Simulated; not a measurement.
# TaGe2: structure and electronic properties

This session takes TaGe2 and sets out to find the equilibrium cell.

Computed with an electronic-structure code (DFT PBE, scalar-relativistic, plane waves, PAW, unless a step's input says otherwise).

**What was measured.**

From a printed reference work, monograph, for a bulk crystal of TaGe2: lattice constant a 4.95 Å; lattice constant c 6.74 Å.

How close the calculation comes is told below.

### 1 The structure to begin with

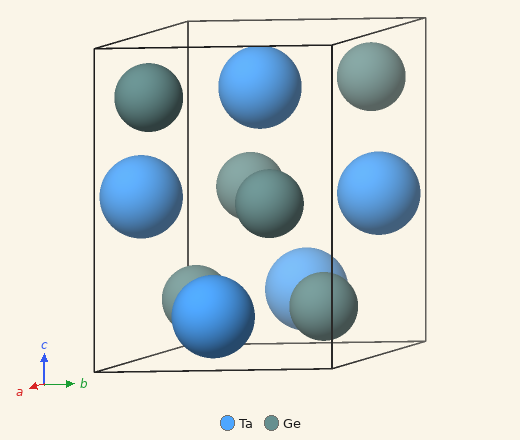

Start, viewed slightly off an axis; tantalum blue, germanium teal. Atoms on the faces are drawn again on the opposite ones.

As a file:

```
CELL_PARAMETERS angstrom
4.93800 0.00000 0.00000
-2.46900 4.27643 0.00000
0.00000 0.00000 6.73000
ATOMIC_POSITIONS crystal
Ta 0.50000 0.00000 0.50000
Ta 0.50000 0.50000 0.83333
Ta 0.00000 0.50000 0.16667
Ge 0.16400 0.32800 0.50000
Ge 0.83600 0.16400 0.83333
Ge 0.67200 0.83600 0.16667
Ge 0.83600 0.67200 0.50000
Ge 0.16400 0.83600 0.83333
Ge 0.32800 0.16400 0.16667
```

The structure comes from the Crystallography Open Database.

### 2 Probe: one point at the start

Contents of input.yaml:

```yaml
crystal:
  lattice:
    - [4.938, 0.0, 0.0]
    - [-2.469, 4.2764334439, 0.0]
    - [0.0, 0.0, 6.73]
  atoms:
    - { symbol: Ta, position: [0.5, 0.0, 0.5] }
    - { symbol: Ta, position: [0.5, 0.5, 0.8333333333] }
    - { symbol: Ta, position: [0.0, 0.5, 0.1666666667] }
    - { symbol: Ge, position: [0.164, 0.328, 0.5] }
    - { symbol: Ge, position: [0.836, 0.164, 0.8333333333] }
    - { symbol: Ge, position: [0.672, 0.836, 0.1666666667] }
    - { symbol: Ge, position: [0.836, 0.672, 0.5] }
    - { symbol: Ge, position: [0.164, 0.836, 0.8333333333] }
    - { symbol: Ge, position: [0.328, 0.164, 0.1666666667] }
basis:
  ecutwfc: 420
kpoints:
  mp_grid: { grid: [6, 6, 4] }
hamiltonian:
  xc: pbe
scf:
  occupations: { method: gaussian, width: 0.1 }
output:
  forces: true
  stress: true
  eigenvalues: true
```

The run is started by

```bash
> dft run input.yaml --threads 4 --pin off --max-ram 10240MiB --backend cpu --events-out ev --progress --plain --runs-dir out
```

The program printed, cut to the lines that bear on the results:

```text
Warning: RAYON_NUM_THREADS=4 ignored (pool sized by the plan → 4); use --threads N
[...]
Pseudopotentials: kind: paw
Pseudopotential: Ta, paw, valence charge 13, recommended cutoff 420 eV (normal), Ta.paw
Pseudopotential: Ge, paw, valence charge 14, recommended cutoff 420 eV (normal), Ge.paw
Functional definition: PBE
[...]
Crystal: 9 atoms, lattice volume = 142.118 Å³
Basis set: ecut = 420 eV, 2777 PW (Γ), exchange–correlation on 72×72×90 points (8 copies of the dense FFT grid, shifted against one another)
Bands: 74, of which v1, the nominal top of the filled ones, is band 62 counted from 1 (61 counted from 0)
Symmetry: 12 space group operations
Space group: P6222 (ITA 180), of the structure as read, at distance tolerance 5.2e-5 Å
k-points: 21 of 144 (time reversal used)
[...]
SCF iter   1: F=—  HF=-55568.553748 eV  |F-HF|=—  |Δ(HF+E_count)|=         —  Δρ=2.86e-3  dr2=7.44e-3  ethr=1.77e-3  ⟨swp⟩=5.6  Hψ=6292  notcnv=0
[...]
SCF iter   6: F=-55568.556944 eV  HF=-55568.556944 eV  |F-HF|=6.75e-9  |Δ(HF+E_count)|=   1.19e-7  Δρ=3.85e-6  dr2=1.16e-8  ethr=8.13e-11  ⟨swp⟩=7.5  Hψ=5179  notcnv=0
[...]
SCF converged after 6 iterations
Free energy (F): -55568.556944 eV
[...]
E sigma→0 (E₀):  -55568.548208 eV
Entropy (-TS):   -0.017471 eV (-1.941 meV/atom)
Fermi energy:    16.841749 eV
[...]
--- Forces (eV/Å), atoms counted from 1 ---
  atom   1  Ta    -0.00000000     0.00000000     0.00000000
  atom   2  Ta    -0.00000000     0.00000000    -0.00000000
  atom   3  Ta    -0.00000000    -0.00000000     0.00000000
  atom   4  Ge    -0.00000000     0.01066800    -0.00000000
  atom   5  Ge    -0.00923876     0.00533400     0.00000000
  atom   6  Ge    -0.00923876    -0.00533400    -0.00000000
  atom   7  Ge    -0.00000000    -0.01066800     0.00000000
  atom   8  Ge     0.00923876    -0.00533400    -0.00000000
[...]
--- Stress (GPa, compression-positive) ---
        5.884804      -0.000000       0.000000
       -0.000000       5.884804       0.000000
        0.000000       0.000000       6.694269
  P = ⅓ Tr σ = 6.1546 GPa (61.546 kbar)
--- Band table (eV; the first three rows and the last of 21) ---
[...]
```

Wall time 13 s (4 threads of AMD EPYC (Zen 3), shared host); peak memory 0.62 GiB.

The probe gives pressure 6.2 GPa, largest force 0.01 eV/Å, gap on this mesh none (metal). The gap decides the next run's mesh: 9×9×6 points.

(Continued in part 2 of 2.)
